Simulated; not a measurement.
# Y: a two-dimensional strain map

This session takes Y and sets out to strain the cell in the xy plane and along z independently.

Method: DFT LDA, scalar-relativistic, plane waves, PAW.

**What is known from experiment.**

The stable form of yttrium under ordinary conditions is the hcp α phase. Its hexagonal cell is given in a reference work as a = 3.65 Å and c = 5.73 Å [3]. A measurement on yttrium foil by EXAFS at the Y K-edge gives a first-shell Y–Y distance of 3.61 ± 0.01 Å, fitted as one shell of 12 neighbours [7]. In the hcp cell these are six neighbours at the distance a and six slightly closer ones, so the fitted distance is an average over the two sets and agrees with the cell.

The energy needed to separate the crystal into atoms comes from reference works. One gives 100.49 kcal/mol at 0 K and 100.7 kcal/mol at 298.15 K [2]; the difference of about 0.2 kcal/mol reflects the larger heat content of the gas. The formation enthalpy of the atomic gas is also given as 421.3 kJ/mol [1], which matches the room-temperature value. Cohesive energies are listed as 4.37 eV/atom at 0 K, relative to neutral ground-state atoms [5], and as 100.8 kcal/mol [6]; these are the same value in different units. A static calculation leaves out the zero-point motion of the crystal, and its cohesive energy should therefore be compared with the 0 K value raised by roughly 0.02 eV/atom.

The standard entropy at 298 K is 44.4 J/(mol K) [4]. The transition from the α phase to the bcc β phase, which takes place on heating shortly below the melting point, has a compiled enthalpy of 4.99 kJ/mol [4], also given as 5.0 kJ/mol [11].

The compiled densities are 4.47 g/cm³ [10], 4.457 g/cm³ [8] and 4.478 g/cm³ [9]. The first is the usual value and agrees with the cell above; the other two are slightly off, one low and one high.

Sources

[1] a printed reference work, on standard thermodynamic data of minerals and elements
[2] a printed reference work, on thermochemical properties of yttrium and zinc compounds
[3] a printed reference work, on periodic table of element crystal structure data
[4] a printed reference work, on thermodynamic properties of rare-earth metals
[5] a printed reference work, on covalent crystals and cohesive energies of elements
[6] a printed reference work, on crystal bonding, cohesive energies and elasticity of elements
[7] "Local Environment of Sc and Y Dopant Ions in Aluminum Nitride Thin Films" (2024, doi:10.1021/acsaelm.3c01390)
[8] a printed reference work, on nodularising agents and rare earths for cast iron
[9] a printed reference work, on physical and magnetic constants of rare-earth metals
[10] a printed reference work, on physical constants of elements and simple compounds
[11] a printed reference work, on enthalpies of polymorphic transitions in elements and compounds

The runs below aren't set against these values.

## (1) The structure to begin with

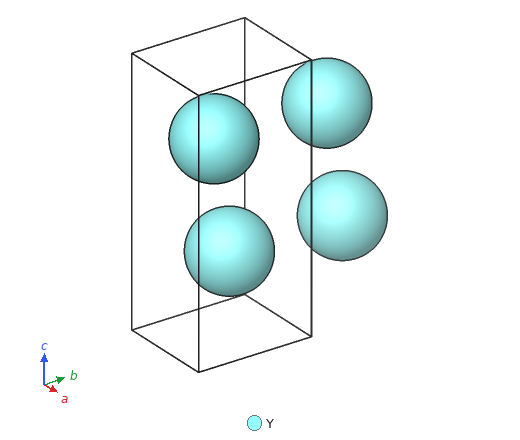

The starting structure, seen slightly off an axis (yttrium teal). 1×2×1 cells are drawn.

As a file:

```cif
data_structure
_symmetry_space_group_name_H-M 'P 1'
_symmetry_Int_Tables_number 1
_cell_length_a 3.6515
_cell_length_b 3.6515
_cell_length_c 5.7474
_cell_angle_alpha 90.000
_cell_angle_beta 90.000
_cell_angle_gamma 120.000
_cell_volume 66.37
loop_
_atom_site_label
_atom_site_type_symbol
_atom_site_fract_x
_atom_site_fract_y
_atom_site_fract_z
_atom_site_occupancy
Y1 Y 0.33333 0.66667 0.25000 1
Y2 Y 0.66667 0.33333 0.75000 1
```

The structure comes from the Crystallography Open Database.

## (2) Quick check of gap, pressure and forces

input.yaml reads:

```yaml
crystal:
  lattice:
    - [3.6514992371, 0.0, 0.0]
    - [-1.8257496185, 3.1622911012, 0.0]
    - [0.0, 0.0, 5.7474]
  atoms:
    - { symbol: "Y", position: [0.3333333333, 0.6666666667, 0.25] }
    - { symbol: "Y", position: [0.6666666667, 0.3333333333, 0.75] }
basis:
  ecutwfc: 420
kpoints:
  mp_grid: { grid: [6, 6, 4] }
hamiltonian:
  xc: lda
scf:
  occupations: { method: gaussian, width: 0.1 }
output:
  forces: true
  stress: true
  eigenvalues: true
```

The program printed, cut to the lines that bear on the results:

```text
[...]
SCF converged after 6 iterations
Free energy (F): -7491.046685 eV
[...]
E sigma→0 (E₀):  -7491.035891 eV
Entropy (-TS):   -0.021589 eV (-10.795 meV/atom)
Fermi energy:    9.020395 eV
[...]
--- Forces (eV/Å), atoms counted from 1 ---
  atom   1  Y      0.00000000    -0.00000000     0.00000000
  atom   2  Y      0.00000000     0.00000000    -0.00000000
[...]
--- Stress (GPa, compression-positive) ---
       -3.487121      -0.000000       0.000000
        0.000000      -3.487121      -0.000000
        0.000000      -0.000000      -4.648402
  P = ⅓ Tr σ = -3.8742 GPa (-38.742 kbar)
--- Band table (eV; the first three rows and the last of 21) ---
  k-point 0: bands = ["-33.6080", "-33.5373", "-13.9197", "-13.4609", "-13.4609", "-13.3742", "-13.3742", "-13.3364", "4.3323", "7.1047", "9.8745", "10.6563", "10.6563", "10.9284", "11.2392"]
[...]
```

Wall time 1.2 s (1 thread of an x86-64 CPU, shared host); peak memory 0.34 GiB.

No relaxation comes first: the listed cell is the starting point.

## (3) Zero of the scan

Edit input.yaml of step 2 so:

```diff
@@ -11,3 +11,3 @@
 kpoints:
-  mp_grid: { grid: [6, 6, 4] }
+  mp_grid: { grid: [15, 15, 8] }
 hamiltonian:
@@ -15,3 +15,3 @@
 scf:
-  occupations: { method: gaussian, width: 0.1 }
+  occupations: { method: gaussian, width: 0.15 }
 output:
```

The program printed, cut to the lines that bear on the results:

```text
Warning: RAYON_NUM_THREADS=1 ignored (pool sized by the plan → 1); use --threads N
[...]
Pseudopotentials: kind: paw
Pseudopotential: Y, paw, valence charge 11, recommended cutoff 420 eV (normal), Y.paw
Functional definition: SPW92
[...]
Crystal: 2 atoms, lattice volume = 66.366 Å³
Basis set: ecut = 420 eV, 1291 PW (Γ)
Bands: 15, of which v1, the nominal top of the filled ones, is band 11 counted from 1 (10 counted from 0)
Symmetry: 24 space group operations
Space group: P63/mmc (ITA 194), of the structure as read, at distance tolerance 4.0e-5 Å
k-points: 135 of 1800
[...]
SCF iter   1: F=—  HF=-7491.048130 eV  |F-HF|=—  |Δ(HF+E_count)|=         —  Δρ=4.71e-3  dr2=4.00e-3  ethr=1.77e-3  ⟨swp⟩=4.5  Hψ=8811  notcnv=0
[...]
SCF iter   6: F=-7491.047282 eV  HF=-7491.047282 eV  |F-HF|=1.88e-8  |Δ(HF+E_count)|=   7.51e-8  Δρ=6.32e-6  dr2=2.52e-8  ethr=4.55e-10  ⟨swp⟩=4.3  Hψ=6568  notcnv=0
[...]
SCF converged after 6 iterations
Free energy (F): -7491.047282 eV
[...]
E sigma→0 (E₀):  -7491.024359 eV
Entropy (-TS):   -0.045847 eV (-22.924 meV/atom)
Fermi energy:    8.970826 eV
[...]
--- Forces (eV/Å), atoms counted from 1 ---
  atom   1  Y     -0.00000000     0.00000000     0.00000000
  atom   2  Y      0.00000000    -0.00000000    -0.00000000
[...]
--- Stress (GPa, compression-positive) ---
       -3.723308       0.000000       0.000000
        0.000000      -3.723308      -0.000000
        0.000000      -0.000000      -4.467890
  P = ⅓ Tr σ = -3.9715 GPa (-39.715 kbar)
--- Band table (eV; the first three rows and the last of 135) ---
  k-point 0: bands = ["-33.6002", "-33.5293", "-13.9170", "-13.4515", "-13.4515", "-13.3647", "-13.3647", "-13.3333", "4.3327", "7.1087", "9.8723", "10.6626", "10.6626", "10.9302", "11.2463"]
[...]
```

Run time: 7.8 s. Hardware: 1 thread of an x86-64 CPU, shared host; peak memory 0.45 GiB.

The reference gives a free energy of -7491.0473 eV, pressure -3.97 GPa, largest force 0.000 eV/Å and gap on the mesh none (metal).

## (4) The scan: a two-dimensional strain map

The cell is strained by p along both x and y and by q along z, with fractional coordinates fixed.

## (5) Point p = -0.050, q = -0.050

Edit input.yaml of step 3 so:

```diff
@@ -2,5 +2,5 @@
   lattice:
-    - [3.6514992371, 0.0, 0.0]
-    - [-1.8257496185, 3.1622911012, 0.0]
-    - [0.0, 0.0, 5.7474]
+    - [3.4689242752, 0.0, 0.0]
+    - [-1.7344621376, 3.0041765462, 0.0]
+    - [0.0, 0.0, 5.46003]
   atoms:
```

The program printed, cut to the lines that bear on the results:

```text
Warning: RAYON_NUM_THREADS=1 ignored (pool sized by the plan → 1); use --threads N
[...]
[... 3 set-up lines as earlier in the session ...]
[...]
Crystal: 2 atoms, lattice volume = 56.900 Å³
Basis set: ecut = 420 eV, 1093 PW (Γ)
Bands: 15, of which v1, the nominal top of the filled ones, is band 11 counted from 1 (10 counted from 0)
[... 1 set-up line as earlier in the session ...]
Space group: P63/mmc (ITA 194), of the structure as read, at distance tolerance 3.8e-5 Å
k-points: 135 of 1800
[...]
SCF iter   1: F=—  HF=-7491.113147 eV  |F-HF|=—  |Δ(HF+E_count)|=         —  Δρ=5.38e-3  dr2=4.94e-3  ethr=1.77e-3  ⟨swp⟩=4.5  Hψ=8845  notcnv=0
[...]
SCF iter   6: F=-7491.112203 eV  HF=-7491.112203 eV  |F-HF|=1.50e-8  |Δ(HF+E_count)|=   7.20e-8  Δρ=6.64e-6  dr2=2.10e-8  ethr=4.55e-10  ⟨swp⟩=4.7  Hψ=7541  notcnv=0
[...]
SCF converged after 6 iterations
Free energy (F): -7491.112203 eV
[...]
E sigma→0 (E₀):  -7491.092425 eV
Entropy (-TS):   -0.039556 eV (-19.778 meV/atom)
Fermi energy:    10.809497 eV
[...]
--- Forces (eV/Å), atoms counted from 1 ---
  atom   1  Y     -0.00000000    -0.00000000    -0.00000000
  atom   2  Y     -0.00000000     0.00000000     0.00000000
[...]
--- Stress (GPa, compression-positive) ---
        2.548359       0.000000       0.000000
        0.000000       2.548359      -0.000000
        0.000000      -0.000000       2.176977
  P = ⅓ Tr σ = 2.4246 GPa (24.246 kbar)
--- Band table (eV; the first three rows and the last of 135) ---
  k-point 0: bands = ["-31.4167", "-31.2803", "-11.9566", "-11.1840", "-11.1840", "-11.0462", "-11.0462", "-10.9997", "5.9645", "8.7023", "12.2367", "12.6209", "12.6209", "12.9479", "13.3350"]
[...]
```

Wall time 5.2 s (1 thread of an x86-64 CPU, shared host); peak memory 0.44 GiB.

## (6) p = -0.050, q = 0.000

Edit input.yaml of step 5 so:

```diff
@@ -4,3 +4,3 @@
     - [-1.7344621376, 3.0041765462, 0.0]
-    - [0.0, 0.0, 5.46003]
+    - [0.0, 0.0, 5.7474]
   atoms:
```

The program printed, cut to the lines that bear on the results:

```text
[...]
SCF converged after 6 iterations
Free energy (F): -7491.109091 eV
[...]
E sigma→0 (E₀):  -7491.086896 eV
Entropy (-TS):   -0.044390 eV (-22.195 meV/atom)
Fermi energy:    10.183777 eV
[...]
--- Forces (eV/Å), atoms counted from 1 ---
  atom   1  Y     -0.00000000    -0.00000000     0.00000000
  atom   2  Y      0.00000000     0.00000000     0.00000000
[...]
--- Stress (GPa, compression-positive) ---
        0.913704       0.000000       0.000000
       -0.000000       0.913704       0.000000
        0.000000       0.000000      -2.326996
  P = ⅓ Tr σ = -0.1665 GPa (-1.665 kbar)
--- Band table (eV; the first three rows and the last of 135) ---
  k-point 0: bands = ["-32.1526", "-32.0626", "-12.5666", "-11.9105", "-11.9105", "-11.8338", "-11.8202", "-11.8202", "5.3830", "8.0810", "11.0614", "11.8610", "12.0347", "12.0347", "12.5979"]
[...]
```

Wall time 5.9 s (1 thread of an x86-64 CPU, shared host); peak memory 0.43 GiB.

## (7) At p = -0.050, q = 0.050

Edit input.yaml of step 6 so:

```diff
@@ -4,3 +4,3 @@
     - [-1.7344621376, 3.0041765462, 0.0]
-    - [0.0, 0.0, 5.7474]
+    - [0.0, 0.0, 6.03477]
   atoms:
```

The program printed, cut to the lines that bear on the results:

```text
Warning: RAYON_NUM_THREADS=1 ignored (pool sized by the plan → 1); use --threads N
[...]
[... 3 set-up lines as earlier in the session ...]
[...]
Crystal: 2 atoms, lattice volume = 62.890 Å³
Basis set: ecut = 420 eV, 1263 PW (Γ)
Bands: 15, of which v1, the nominal top of the filled ones, is band 11 counted from 1 (10 counted from 0)
[... 2 set-up lines as earlier in the session ...]
k-points: 135 of 1800
[...]
SCF iter   1: F=—  HF=-7491.033207 eV  |F-HF|=—  |Δ(HF+E_count)|=         —  Δρ=4.95e-3  dr2=4.87e-3  ethr=1.77e-3  ⟨swp⟩=4.5  Hψ=8755  notcnv=0
[...]
SCF iter   6: F=-7491.032387 eV  HF=-7491.032387 eV  |F-HF|=5.53e-8  |Δ(HF+E_count)|=   2.43e-7  Δρ=1.10e-5  dr2=6.92e-8  ethr=4.55e-10  ⟨swp⟩=5.3  Hψ=8595  notcnv=0
[...]
SCF converged after 6 iterations
Free energy (F): -7491.032387 eV
[...]
E sigma→0 (E₀):  -7491.008735 eV
Entropy (-TS):   -0.047303 eV (-23.651 meV/atom)
Fermi energy:    9.605725 eV
[...]
--- Forces (eV/Å), atoms counted from 1 ---
  atom   1  Y     -0.00000000    -0.00000000     0.00000000
  atom   2  Y      0.00000000     0.00000000     0.00000000
[...]
--- Stress (GPa, compression-positive) ---
       -0.361191       0.000000       0.000000
       -0.000000      -0.361191       0.000000
        0.000000       0.000000      -5.692109
  P = ⅓ Tr σ = -2.1382 GPa (-21.382 kbar)
--- Band table (eV; the first three rows and the last of 135) ---
  k-point 0: bands = ["-32.8478", "-32.7890", "-13.1568", "-12.6032", "-12.5975", "-12.5975", "-12.5387", "-12.5387", "4.8695", "7.4645", "10.0529", "10.8892", "11.4711", "11.4711", "11.9113"]
[...]
```

It took 5.8 s on 1 thread of an x86-64 CPU, shared host; peak memory 0.44 GiB.

## (8) Point p = 0.000, q = -0.050

Edit input.yaml of step 7 so:

```diff
@@ -2,5 +2,5 @@
   lattice:
-    - [3.4689242752, 0.0, 0.0]
-    - [-1.7344621376, 3.0041765462, 0.0]
-    - [0.0, 0.0, 6.03477]
+    - [3.6514992371, 0.0, 0.0]
+    - [-1.8257496185, 3.1622911012, 0.0]
+    - [0.0, 0.0, 5.46003]
   atoms:
```

The program printed, cut to the lines that bear on the results:

```text
[...]
SCF converged after 6 iterations
Free energy (F): -7491.102149 eV
[...]
E sigma→0 (E₀):  -7491.082666 eV
Entropy (-TS):   -0.038966 eV (-19.483 meV/atom)
Fermi energy:    9.526012 eV
[...]
--- Forces (eV/Å), atoms counted from 1 ---
  atom   1  Y      0.00000000    -0.00000000     0.00000000
  atom   2  Y     -0.00000000     0.00000000     0.00000000
[...]
--- Stress (GPa, compression-positive) ---
       -2.800452      -0.000000       0.000000
       -0.000000      -2.800452       0.000000
        0.000000       0.000000      -0.660749
  P = ⅓ Tr σ = -2.0872 GPa (-20.872 kbar)
--- Band table (eV; the first three rows and the last of 135) ---
  k-point 0: bands = ["-32.9095", "-32.8026", "-13.3288", "-12.7752", "-12.7752", "-12.6440", "-12.6440", "-12.5703", "4.8452", "7.6754", "10.9604", "11.1941", "11.1941", "11.9219", "11.9219"]
[...]
```

It took 6 s on 1 thread of an x86-64 CPU, shared host; peak memory 0.44 GiB.

## (9) Point p = 0.000, q = 0.050

Edit input.yaml of step 8 so:

```diff
@@ -4,3 +4,3 @@
     - [-1.8257496185, 3.1622911012, 0.0]
-    - [0.0, 0.0, 5.46003]
+    - [0.0, 0.0, 6.03477]
   atoms:
```

The program printed, cut to the lines that bear on the results:

```text
[...]
SCF converged after 6 iterations
Free energy (F): -7490.924040 eV
[...]
E sigma→0 (E₀):  -7490.897640 eV
Entropy (-TS):   -0.052801 eV (-26.400 meV/atom)
Fermi energy:    8.455905 eV
[...]
--- Forces (eV/Å), atoms counted from 1 ---
  atom   1  Y     -0.00000000     0.00000000     0.00000000
  atom   2  Y      0.00000000    -0.00000000     0.00000000
[...]
--- Stress (GPa, compression-positive) ---
       -4.472256       0.000000       0.000000
        0.000000      -4.472256       0.000000
        0.000000       0.000000      -7.263866
  P = ⅓ Tr σ = -5.4028 GPa (-54.028 kbar)
--- Band table (eV; the first three rows and the last of 135) ---
  k-point 0: bands = ["-34.2503", "-34.2037", "-14.4821", "-14.0894", "-14.0894", "-14.0392", "-14.0323", "-14.0323", "3.8796", "6.5451", "8.9405", "10.0200", "10.1528", "10.1528", "10.6167"]
[...]
```

It took 6.8 s on 1 thread of an x86-64 CPU, shared host; peak memory 0.42 GiB.

## (10) p = 0.050, q = -0.050

Edit input.yaml of step 9 so:

```diff
@@ -2,5 +2,5 @@
   lattice:
-    - [3.6514992371, 0.0, 0.0]
-    - [-1.8257496185, 3.1622911012, 0.0]
-    - [0.0, 0.0, 6.03477]
+    - [3.8340741989, 0.0, 0.0]
+    - [-1.9170370994, 3.3204056563, 0.0]
+    - [0.0, 0.0, 5.46003]
   atoms:
```

The program printed, cut to the lines that bear on the results:

```text
[...]
SCF converged after 6 iterations
Free energy (F): -7490.904789 eV
[...]
E sigma→0 (E₀):  -7490.883959 eV
Entropy (-TS):   -0.041661 eV (-20.830 meV/atom)
Fermi energy:    8.427925 eV
[...]
--- Forces (eV/Å), atoms counted from 1 ---
  atom   1  Y     -0.00000000     0.00000000     0.00000000
  atom   2  Y      0.00000000    -0.00000000     0.00000000
[...]
--- Stress (GPa, compression-positive) ---
       -6.677587       0.000000       0.000000
        0.000000      -6.677587       0.000000
        0.000000       0.000000      -2.454122
  P = ⅓ Tr σ = -5.2698 GPa (-52.698 kbar)
--- Band table (eV; the first three rows and the last of 135) ---
  k-point 0: bands = ["-34.2504", "-34.1671", "-14.5641", "-14.1700", "-14.1700", "-14.0477", "-14.0477", "-13.9658", "3.9119", "6.8102", "9.8887", "9.9410", "9.9410", "10.5729", "10.5729"]
[...]
```

Wall time 6.6 s (1 thread of an x86-64 CPU, shared host); peak memory 0.45 GiB.

## (11) At p = 0.050, q = 0.000

Edit input.yaml of step 10 so:

```diff
@@ -4,3 +4,3 @@
     - [-1.9170370994, 3.3204056563, 0.0]
-    - [0.0, 0.0, 5.46003]
+    - [0.0, 0.0, 5.7474]
   atoms:
```

The program printed, cut to the lines that bear on the results:

```text
[...]
SCF converged after 6 iterations
Free energy (F): -7490.811374 eV
[...]
E sigma→0 (E₀):  -7490.787984 eV
Entropy (-TS):   -0.046779 eV (-23.389 meV/atom)
Fermi energy:    7.919368 eV
[...]
--- Forces (eV/Å), atoms counted from 1 ---
  atom   1  Y      0.00000000     0.00000000     0.00000000
  atom   2  Y     -0.00000000    -0.00000000     0.00000000
[...]
--- Stress (GPa, compression-positive) ---
       -7.135548       0.000000       0.000000
        0.000000      -7.135548       0.000000
        0.000000       0.000000      -5.610180
  P = ⅓ Tr σ = -6.6271 GPa (-66.271 kbar)
--- Band table (eV; the first three rows and the last of 135) ---
  k-point 0: bands = ["-34.9013", "-34.8459", "-15.1327", "-14.8032", "-14.8032", "-14.7214", "-14.7214", "-14.6698", "3.4575", "6.2933", "8.8725", "9.4558", "9.4558", "10.0470", "10.0470"]
[...]
```

Run time: 6.3 s. Hardware: 1 thread of an x86-64 CPU, shared host; peak memory 0.46 GiB.

## (12) At p = 0.050, q = 0.050

Edit input.yaml of step 11 so:

```diff
@@ -4,3 +4,3 @@
     - [-1.9170370994, 3.3204056563, 0.0]
-    - [0.0, 0.0, 5.7474]
+    - [0.0, 0.0, 6.03477]
   atoms:
```

The program printed, cut to the lines that bear on the results:

```text
Warning: RAYON_NUM_THREADS=1 ignored (pool sized by the plan → 1); use --threads N
[...]
[... 3 set-up lines as earlier in the session ...]
[...]
Crystal: 2 atoms, lattice volume = 76.827 Å³
Basis set: ecut = 420 eV, 1485 PW (Γ)
Bands: 15, of which v1, the nominal top of the filled ones, is band 11 counted from 1 (10 counted from 0)
[... 1 set-up line as earlier in the session ...]
Space group: P63/mmc (ITA 194), of the structure as read, at distance tolerance 4.3e-5 Å
k-points: 135 of 1800
[...]
SCF iter   1: F=—  HF=-7490.655052 eV  |F-HF|=—  |Δ(HF+E_count)|=         —  Δρ=4.33e-3  dr2=4.58e-3  ethr=1.77e-3  ⟨swp⟩=4.6  Hψ=8887  notcnv=0
[...]
SCF iter   6: F=-7490.654255 eV  HF=-7490.654255 eV  |F-HF|=3.90e-8  |Δ(HF+E_count)|=   2.69e-7  Δρ=8.99e-6  dr2=5.39e-8  ethr=4.55e-10  ⟨swp⟩=5.8  Hψ=8863  notcnv=0
[...]
SCF converged after 6 iterations
Free energy (F): -7490.654255 eV
[...]
E sigma→0 (E₀):  -7490.627696 eV
Entropy (-TS):   -0.053118 eV (-26.559 meV/atom)
Fermi energy:    7.451384 eV
[...]
--- Forces (eV/Å), atoms counted from 1 ---
  atom   1  Y     -0.00000000     0.00000000     0.00000000
  atom   2  Y      0.00000000    -0.00000000     0.00000000
[...]
--- Stress (GPa, compression-positive) ---
       -7.424143      -0.000000       0.000000
        0.000000      -7.424143       0.000000
        0.000000       0.000000      -8.022183
  P = ⅓ Tr σ = -7.6235 GPa (-76.235 kbar)
--- Band table (eV; the first three rows and the last of 135) ---
  k-point 0: bands = ["-35.5127", "-35.4760", "-15.6755", "-15.3998", "-15.3998", "-15.3456", "-15.3456", "-15.3225", "3.0552", "5.7779", "8.0041", "8.9909", "8.9909", "9.2092", "9.4681"]
[...]
```

Run time: 7.4 s. Hardware: 1 thread of an x86-64 CPU, shared host; peak memory 0.45 GiB.

## (13) p = -0.050, q = -0.025

Edit input.yaml of step 12 so:

```diff
@@ -2,5 +2,5 @@
   lattice:
-    - [3.8340741989, 0.0, 0.0]
-    - [-1.9170370994, 3.3204056563, 0.0]
-    - [0.0, 0.0, 6.03477]
+    - [3.4689242752, 0.0, 0.0]
+    - [-1.7344621376, 3.0041765462, 0.0]
+    - [0.0, 0.0, 5.603715]
   atoms:
```

The program printed, cut to the lines that bear on the results:

```text
Warning: RAYON_NUM_THREADS=1 ignored (pool sized by the plan → 1); use --threads N
[...]
[... 3 set-up lines as earlier in the session ...]
[...]
Crystal: 2 atoms, lattice volume = 58.398 Å³
Basis set: ecut = 420 eV, 1105 PW (Γ)
Bands: 15, of which v1, the nominal top of the filled ones, is band 11 counted from 1 (10 counted from 0)
[... 1 set-up line as earlier in the session ...]
Space group: P63/mmc (ITA 194), of the structure as read, at distance tolerance 3.9e-5 Å
k-points: 135 of 1800
[...]
SCF iter   1: F=—  HF=-7491.122106 eV  |F-HF|=—  |Δ(HF+E_count)|=         —  Δρ=5.24e-3  dr2=4.55e-3  ethr=1.77e-3  ⟨swp⟩=4.5  Hψ=8835  notcnv=0
[...]
SCF iter   6: F=-7491.121167 eV  HF=-7491.121167 eV  |F-HF|=1.39e-8  |Δ(HF+E_count)|=   4.47e-8  Δρ=5.72e-6  dr2=1.80e-8  ethr=4.55e-10  ⟨swp⟩=4.3  Hψ=6348  notcnv=0
[...]
SCF converged after 6 iterations
Free energy (F): -7491.121167 eV
[...]
E sigma→0 (E₀):  -7491.100001 eV
Entropy (-TS):   -0.042331 eV (-21.166 meV/atom)
Fermi energy:    10.490058 eV
[...]
--- Forces (eV/Å), atoms counted from 1 ---
  atom   1  Y      0.00000000    -0.00000000     0.00000000
  atom   2  Y     -0.00000000     0.00000000     0.00000000
[...]
--- Stress (GPa, compression-positive) ---
        1.682346       0.000000       0.000000
        0.000000       1.682346       0.000000
        0.000000       0.000000      -0.211445
  P = ⅓ Tr σ = 1.0511 GPa (10.511 kbar)
--- Band table (eV; the first three rows and the last of 135) ---
  k-point 0: bands = ["-31.7899", "-31.6789", "-12.2641", "-11.5524", "-11.5524", "-11.4407", "-11.4407", "-11.4252", "5.6644", "8.3913", "11.6266", "12.3246", "12.3246", "12.3895", "12.9595"]
[...]
```

It took 6.8 s on 1 thread of an x86-64 CPU, shared host; peak memory 0.43 GiB.

(Part 1 of 2 ends here.)
